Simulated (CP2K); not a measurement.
**CHCl3 (chloroform): X3LYP-D4/6-311G(d,p) (lebedev grid 302, ngrids 4, radial grid 100)**

What is the energy change on altering one bond length of CHCl3 (chloroform) at X3LYP-D4/6-311G** (lebedev grid 302, ngrids 4, radial grid 100)? The job is set up through an ASE script.

Program for the calculation: CP2K 2026.2.

2 further runs of the same task are left out: 2 set aside as unsound or not needed. Runs told in other sessions of the task aren't counted.

**What is known from experiment.**

The thermochemistry is the firmest part of the record. Reference works give the standard enthalpy of formation of the gas at 298 K as −102.9 kJ/mol [3] and −103.1 kJ/mol [5], and the latter figure also appears in a third compilation [4]. The evaluated value at 0 K is −98.0 kJ/mol [3]. Complete atomisation of the gaseous molecule takes 334 kcal/mol, a figure derived from the heat of formation [16].

The compiled dipole moments are 3.47 × 10⁻³⁰ C m [7], 3.40 × 10⁻³⁰ C m [8] and 1.01 D [9], which agree to about 3%. For the first ionisation energy, reference works list 11.37 eV [2] and 11.42 ± 0.03 eV [1]. The compiled Cl–C–Cl angle is 111.3° [10].

The compiled polarisability volumes are 8.2 × 10⁻³⁰ m³ [14] and 8.50 × 10⁻²⁴ cm³ [8], or 8.2 and 8.5 Å³. Rayleigh scattering at 632.8 nm gives a polarisability anisotropy, parallel minus perpendicular, of −2.98 × 10⁻⁴⁰ C² m² J⁻¹ [7]. This is an optical-frequency quantity and is best compared with a response calculated at the same wavelength.

Gas-phase photoelectron spectroscopy places the Cl 2s level at 277.7 eV [15]. Resonant annihilation of positrons in the low-pressure gas shows that the neutral molecule binds a positron by 37 ± 3 meV; this comes from an analysis of the measured annihilation spectrum, whose data include a small correction to earlier ones [6].

The compiled C–H dissociation energy, 96 kcal/mol [11], is slightly above the usual value of about 94 kcal/mol. Zero-point motion matters for both bond-breaking energies. A static calculation omits it and so gives a larger result than the true 0 K energy, by roughly 12 kcal/mol for atomisation and 8 kcal/mol for loss of hydrogen. Thermal terms offset part of this at room temperature.

An older value of the ³⁵Cl quadrupole coupling, from microwave hyperfine structure, is 80.9 MHz in magnitude [17]. An older microwave C–Cl length of 0.1767 nm [18] is slightly longer than later determinations give.

The remaining values are doubtful as benchmarks for the free molecule. The C–H length of 0.1073 nm from the same microwave compilation [18] is short against the usual length of about 0.11 nm. The compiled proton shifts, 7.2 ppm [12] and 7.27 ppm relative to tetramethylsilane [13], match the familiar shift of chloroform in solution. They probably belong to the condensed phase, where interactions with neighbouring molecules alter the shielding.

Sources

[1] a printed reference work, on ionization potentials of molecular species
[2] a printed reference work, on gas-phase proton affinities and ionisation energies
[3] a printed reference work, on atmospheric reaction rates and gas-phase formation enthalpies
[4] a printed reference work, on thermochemistry of gases and solids in plasma processing
[5] a printed reference work, on standard enthalpies of formation and entropies
[6] "Effect of chlorination on positron binding to hydrocarbons: experiment and theory" (2021, arXiv:2104.05338)
[7] a printed reference work, on molecular polarisabilities and hyperpolarisabilities of small molecules
[8] a printed reference work, on molecular dipole moments, polarizabilities and electron affinities
[9] a printed reference work, on solvent effects in anion coordination chemistry
[10] a printed reference work, on bond angles and electron pair repulsion in molecules
[11] a printed reference work, on bond dissociation energies of gaseous molecules
[12] a printed reference work, on proton NMR shifts, units and azeotrope tables
[13] a printed reference work, on proton NMR chemical shifts and substituent effects
[14] a printed reference work, on induced dipole interactions and molecular polarizabilities
[15] a printed reference work, on core-electron binding energies of compounds by photoelectron spectroscopy
[16] a printed reference work, on atomization energies and formation heats of organic molecules
[17] a printed reference work, on nuclear quadrupole resonance coupling constants and chemical shifts
[18] a printed reference work, on microwave rotational spectra and molecular bond lengths

The runs below aren't set against these values.

## (1) The system as given

CHCl3: 5 atoms, total charge 0, spin state singlet. As SMILES, `ClC(Cl)Cl`. The shape is that of a PBE0-D4/def2-TZVP optimisation.

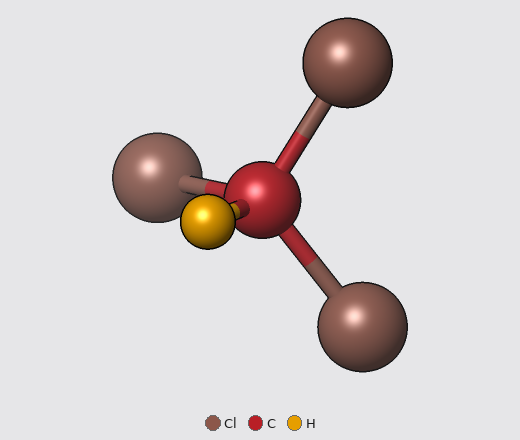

Viewed from a chosen angle; chlorine brown, carbon red, hydrogen amber.

## (2) Energy and forces at X3LYP-D4/6-311G(d,p) (lebedev grid 302, ngrids 4, radial grid 100)

File molecule.xyz:

```xyz
5

Cl    -0.671480     0.393200     1.545220
C      0.050100     0.086910    -0.029470
Cl     1.233860    -1.211460     0.056410
Cl    -1.182490    -0.256800    -1.236530
H      0.570000     0.988150    -0.335650
```

File job.py:

```python
import numpy as np
from ase.io import read
from ase.calculators.cp2k import CP2K

atoms = read("molecule.xyz")
atoms.set_cell([9.4, 9.2, 9.8])
atoms.center()
template = """
&FORCE_EVAL
  METHOD QS
  &DFT
    BASIS_SET_FILE_NAME ./6_311gss.basis
    POTENTIAL_FILE_NAME POTENTIAL
    # Quickstep
    &QS
      METHOD GAPW
      EPS_DEFAULT 1.0E-10
    &END QS
    # plane-wave cutoff in Ry
    &MGRID
      CUTOFF 320
      REL_CUTOFF 40
      NGRIDS 4
    &END MGRID
    # cluster boundary conditions
    &POISSON
      PERIODIC NONE
      POISSON_SOLVER MULTIPOLE
    &END POISSON
    # SCF settings
    &SCF
      SCF_GUESS ATOMIC
      EPS_SCF 5.0E-07
      MAX_SCF 150
      ADDED_MOS 5
      &DIAGONALIZATION
        ALGORITHM STANDARD
      &END DIAGONALIZATION
      &MIXING
        METHOD DIRECT_P_MIXING
        ALPHA 0.4
      &END MIXING
    &END SCF
    &XC
      &XC_FUNCTIONAL
        &HYB_GGA_XC_X3LYP
        &END HYB_GGA_XC_X3LYP
      &END XC_FUNCTIONAL
      # exact exchange
      &HF
        FRACTION 0.218
        &SCREENING
          EPS_SCHWARZ 1.0E-09
        &END SCREENING
        &MEMORY
          MAX_MEMORY 1050
        &END MEMORY
      &END HF
      &VDW_POTENTIAL
        POTENTIAL_TYPE PAIR_POTENTIAL
        &PAIR_POTENTIAL
          TYPE DFTD4
          REFERENCE_FUNCTIONAL X3LYP
        &END PAIR_POTENTIAL
      &END VDW_POTENTIAL
    &END XC
    &PRINT
      &MOMENTS
        PERIODIC F
        REFERENCE COM
        MAX_MOMENT 1
      &END MOMENTS
      &MO ON
        ENERGIES T
        OCCUPATION_NUMBERS T
        NDIGITS 6
        &EACH
          QS_SCF 0
        &END EACH
        ADD_LAST NUMERIC
      &END MO
      &HIRSHFELD OFF
      &END HIRSHFELD
    &END PRINT
  &END DFT
  # structure
  &SUBSYS
    &KIND Cl
      BASIS_SET 6-311Gss
      POTENTIAL ALL
      LEBEDEV_GRID 302
      RADIAL_GRID 100
    &END KIND
    &KIND C
      BASIS_SET 6-311Gss
      POTENTIAL ALL
      LEBEDEV_GRID 302
      RADIAL_GRID 100
    &END KIND
    &KIND H
      BASIS_SET 6-311Gss
      POTENTIAL ALL
      LEBEDEV_GRID 302
      RADIAL_GRID 100
    &END KIND
  &END SUBSYS
&END FORCE_EVAL
"""
calc = CP2K(command="cp2k.psmp -s", label="run", inp=template, basis_set=None, basis_set_file=None, potential_file=None, pseudo_potential=None, xc=None, cutoff=None, max_scf=None, charge=None, uks=False,
            force_eval_method=None, print_level="LOW", poisson_solver=None, stress_tensor=False)
atoms.calc = calc
print("E / eV:", round(atoms.get_potential_energy(), 6))
forces = atoms.get_forces()
print(np.array2string(forces, precision=5, suppress_small=True))
print("largest force / (eV/A): %.4f" % np.linalg.norm(forces, axis=1).max())
```

Launch:

```sh
$ OMP_NUM_THREADS=1 python job.py
```

The log of the run:

```text
E / eV: -38618.88608
[[-0.24415  0.17092  0.58444]
 [ 0.22992  0.40281 -0.13158]
 [ 0.48665 -0.44159  0.01308]
 [-0.44238 -0.07767 -0.48537]
 [-0.02957 -0.05341  0.01788]]
largest force / (eV/A): 0.6613
```

run.out:

```text
CP2K| version string:                                       CP2K version 2026.2
 CP2K| Input file name                                                   run.inp

 GLOBAL| Basis set file name                                    ./6_311gss.basis
 GLOBAL| Potential file name                                           POTENTIAL
 GLOBAL| Coordinate file name                                      __STD_INPUT__
 GLOBAL| Method name                                                        CP2K
 GLOBAL| Project name                                                        run
 GLOBAL| Run type                                                   ENERGY_FORCE
 GLOBAL| FFT library                                                       FFTW3
 GLOBAL| Diagonalization library                                       ScaLAPACK
 GLOBAL| Global print level                                                  LOW
 GLOBAL| Total number of message passing processes                             1
 GLOBAL| Number of threads for this process                                    1
 GLOBAL| CPU model name                                                  UNKNOWN

 GENERATE|  Preliminary Number of Bonds generated:                             0
 GENERATE|  Achieved consistency in connectivity generation.

 TOTAL NUMBERS AND MAXIMUM NUMBERS

[... 41 lines left out ...]
  Decoupling Energy:                                               0.0000366907
[... 5 lines left out ...]
  Decoupling Energy:                                               0.0000035250
[... 5 lines left out ...]
  Decoupling Energy:                                               0.0000142012
[... 5 lines left out ...]
  Decoupling Energy:                                               0.0000141981
[... 6 lines left out ...]
  *** SCF run converged in    12 steps ***
[... 12 lines left out ...]
  Exchange-correlation energy:                                -11.63131804612520
[... 6 lines left out ...]
  Total energy:                                             -1419.21801125571551
[... 20 lines left out ...]
  Decoupling Energy:                                               0.0000141998
[... 27 lines left out ...]
 -------------------------------------------------------------------------------
```

Run time: 7.4 min. Hardware: 1 thread of Arm Neoverse V2, shared host; peak memory 0.65 GiB.

## (3) The distorted shape

Changes to molecule.xyz since step 2:

```diff
@@ -2,3 +2,3 @@
 
-Cl    -0.671480     0.393200     1.545220
+Cl    -1.104417     0.576969     2.490010
 C      0.050100     0.086910    -0.029470
```

File cp2k_ase.py:

```python
import numpy as np
from ase.io import read
from ase.calculators.cp2k import CP2K

atoms = read("molecule.xyz")
atoms.set_cell([9.4, 9.2, 10.7])
atoms.center()
inp = """
&FORCE_EVAL
 METHOD Quickstep
 &DFT
  BASIS_SET_FILE_NAME ./6_311gss.basis
  POTENTIAL_FILE_NAME POTENTIAL
  CHARGE 0
  MULTIPLICITY 1
  &QS
   METHOD GAPW
   EPS_DEFAULT 1.0E-10
  &END QS
  &MGRID
   CUTOFF 320
   REL_CUTOFF 40
   NGRIDS 4
  &END MGRID
  &POISSON
   PERIODIC NONE
   POISSON_SOLVER MULTIPOLE
  &END POISSON
  &SCF
   SCF_GUESS ATOMIC
   EPS_SCF 5.0E-07
   MAX_SCF 150
   ADDED_MOS 5
   &DIAGONALIZATION
    ALGORITHM STANDARD
   &END DIAGONALIZATION
   &MIXING
    METHOD DIRECT_P_MIXING
    ALPHA 0.4
   &END MIXING
  &END SCF
  &XC
   &XC_FUNCTIONAL
    &HYB_GGA_XC_X3LYP
    &END HYB_GGA_XC_X3LYP
   &END XC_FUNCTIONAL
   &HF
    FRACTION 0.218
    &SCREENING
     EPS_SCHWARZ 1.0E-09
     SCREEN_ON_INITIAL_P F
    &END SCREENING
    &INTERACTION_POTENTIAL
     POTENTIAL_TYPE COULOMB
    &END INTERACTION_POTENTIAL
    &MEMORY
     MAX_MEMORY 1050
    &END MEMORY
   &END HF
   &VDW_POTENTIAL
    POTENTIAL_TYPE PAIR_POTENTIAL
    &PAIR_POTENTIAL
     TYPE DFTD4
     REFERENCE_FUNCTIONAL X3LYP
    &END PAIR_POTENTIAL
   &END VDW_POTENTIAL
  &END XC
  &PRINT
   &MOMENTS
    PERIODIC F
    REFERENCE COM
    MAX_MOMENT 1
   &END MOMENTS
   &MO ON
    ENERGIES T
    OCCUPATION_NUMBERS T
    NDIGITS 6
    &EACH
     QS_SCF 0
    &END EACH
    ADD_LAST NUMERIC
   &END MO
   &HIRSHFELD OFF
   &END HIRSHFELD
  &END PRINT
 &END DFT
 &SUBSYS
  &KIND Cl
   BASIS_SET 6-311Gss
   POTENTIAL ALL
   LEBEDEV_GRID 302
   RADIAL_GRID 100
  &END KIND
  &KIND C
   BASIS_SET 6-311Gss
   POTENTIAL ALL
   LEBEDEV_GRID 302
   RADIAL_GRID 100
  &END KIND
  &KIND H
   BASIS_SET 6-311Gss
   POTENTIAL ALL
   LEBEDEV_GRID 302
   RADIAL_GRID 100
  &END KIND
 &END SUBSYS
&END FORCE_EVAL
"""
cp2k = CP2K(command="cp2k.psmp -s", label="molecule", inp=inp, basis_set=None, basis_set_file=None, potential_file=None, pseudo_potential=None, xc=None, cutoff=None, max_scf=None, charge=None, uks=False,
            force_eval_method=None, print_level="LOW", poisson_solver=None, stress_tensor=False)
atoms.calc = cp2k
print("E / eV:", round(atoms.get_potential_energy(), 6))
forces = atoms.get_forces()
print(np.array2string(forces, precision=5, suppress_small=True))
print("largest force / (eV/A): %.4f" % np.linalg.norm(forces, axis=1).max())
```

Launch:

```sh
$ OMP_NUM_THREADS=1 python cp2k_ase.py
```

The log of the run:

```text
E / eV: -38616.454465
[[ 0.91264 -0.36891 -1.98411]
 [ 0.09223 -1.17455 -1.02348]
 [-0.75622  0.68326  0.76142]
 [ 0.09881  0.34099  1.20805]
 [-0.34761  0.52009  1.03739]]
largest force / (eV/A): 2.2149
```

molecule.out:

```text
CP2K| version string:                                       CP2K version 2026.2
 CP2K| Input file name                                              molecule.inp

 GLOBAL| Basis set file name                                    ./6_311gss.basis
 GLOBAL| Potential file name                                           POTENTIAL
 GLOBAL| Coordinate file name                                      __STD_INPUT__
 GLOBAL| Method name                                                        CP2K
 GLOBAL| Project name                                                   molecule
 GLOBAL| Run type                                                   ENERGY_FORCE
 GLOBAL| FFT library                                                       FFTW3
 GLOBAL| Diagonalization library                                       ScaLAPACK
 GLOBAL| Global print level                                                  LOW
 GLOBAL| Total number of message passing processes                             1
 GLOBAL| Number of threads for this process                                    1
 GLOBAL| CPU model name                                                  UNKNOWN

 GENERATE|  Preliminary Number of Bonds generated:                             0
 GENERATE|  Achieved consistency in connectivity generation.

 TOTAL NUMBERS AND MAXIMUM NUMBERS

[... 41 lines left out ...]
  Decoupling Energy:                                               0.0000396455
[... 5 lines left out ...]
  Decoupling Energy:                                               0.0008943480
[... 5 lines left out ...]
  Decoupling Energy:                                               0.0004091198
[... 5 lines left out ...]
  Decoupling Energy:                                               0.0006809830
[... 5 lines left out ...]
  Decoupling Energy:                                               0.0006943933
[... 5 lines left out ...]
  Decoupling Energy:                                               0.0006938960
[... 6 lines left out ...]
  *** SCF run converged in    18 steps ***
[... 12 lines left out ...]
  Exchange-correlation energy:                                -11.49511457461522
[... 6 lines left out ...]
  Total energy:                                             -1419.12865104742741
[... 20 lines left out ...]
  Decoupling Energy:                                               0.0006939002
[... 27 lines left out ...]
 -------------------------------------------------------------------------------
```

Wall time 6.4 min (1 thread of Arm Neoverse V2, shared host); peak memory 0.69 GiB.

## (4) Outcome

At X3LYP-D4/6-311G** (lebedev grid 302, ngrids 4, radial grid 100):

```
                                                          quantity           value
                                         first shape: total energy  -1419.21801 Eh
                                        first shape: dipole moment          1.24 D
                                          first shape: HOMO energy        -8.74 eV
                                          first shape: LUMO energy        -1.05 eV
                                        first shape: HOMO–LUMO gap         7.69 eV
                                    first shape: dispersion energy   -24.20 kJ/mol
                                     distorted shape: total energy  -1419.12865 Eh
                                    distorted shape: dipole moment          4.85 D
                                      distorted shape: HOMO energy        -7.96 eV
                                      distorted shape: LUMO energy        -5.34 eV
                                    distorted shape: HOMO–LUMO gap         2.62 eV
                                distorted shape: dispersion energy   -19.60 kJ/mol
energy change with the Cl1–C2 bond stretched from 1.759 to 2.814 Å        2.432 eV
```

**Reading.** One bond (distorted shape) is far stretched, which a spin-restricted single reference describes badly; a broken-symmetry solution may lie lower. With the Cl1–C2 bond stretched from 1.759 to 2.814 Å the energy rises by 2.43 eV (56 kcal/mol). The first shape isn't relaxed at this level, so the change isn't measured from a minimum. A restricted reference can't describe the breaking bond well at this length.
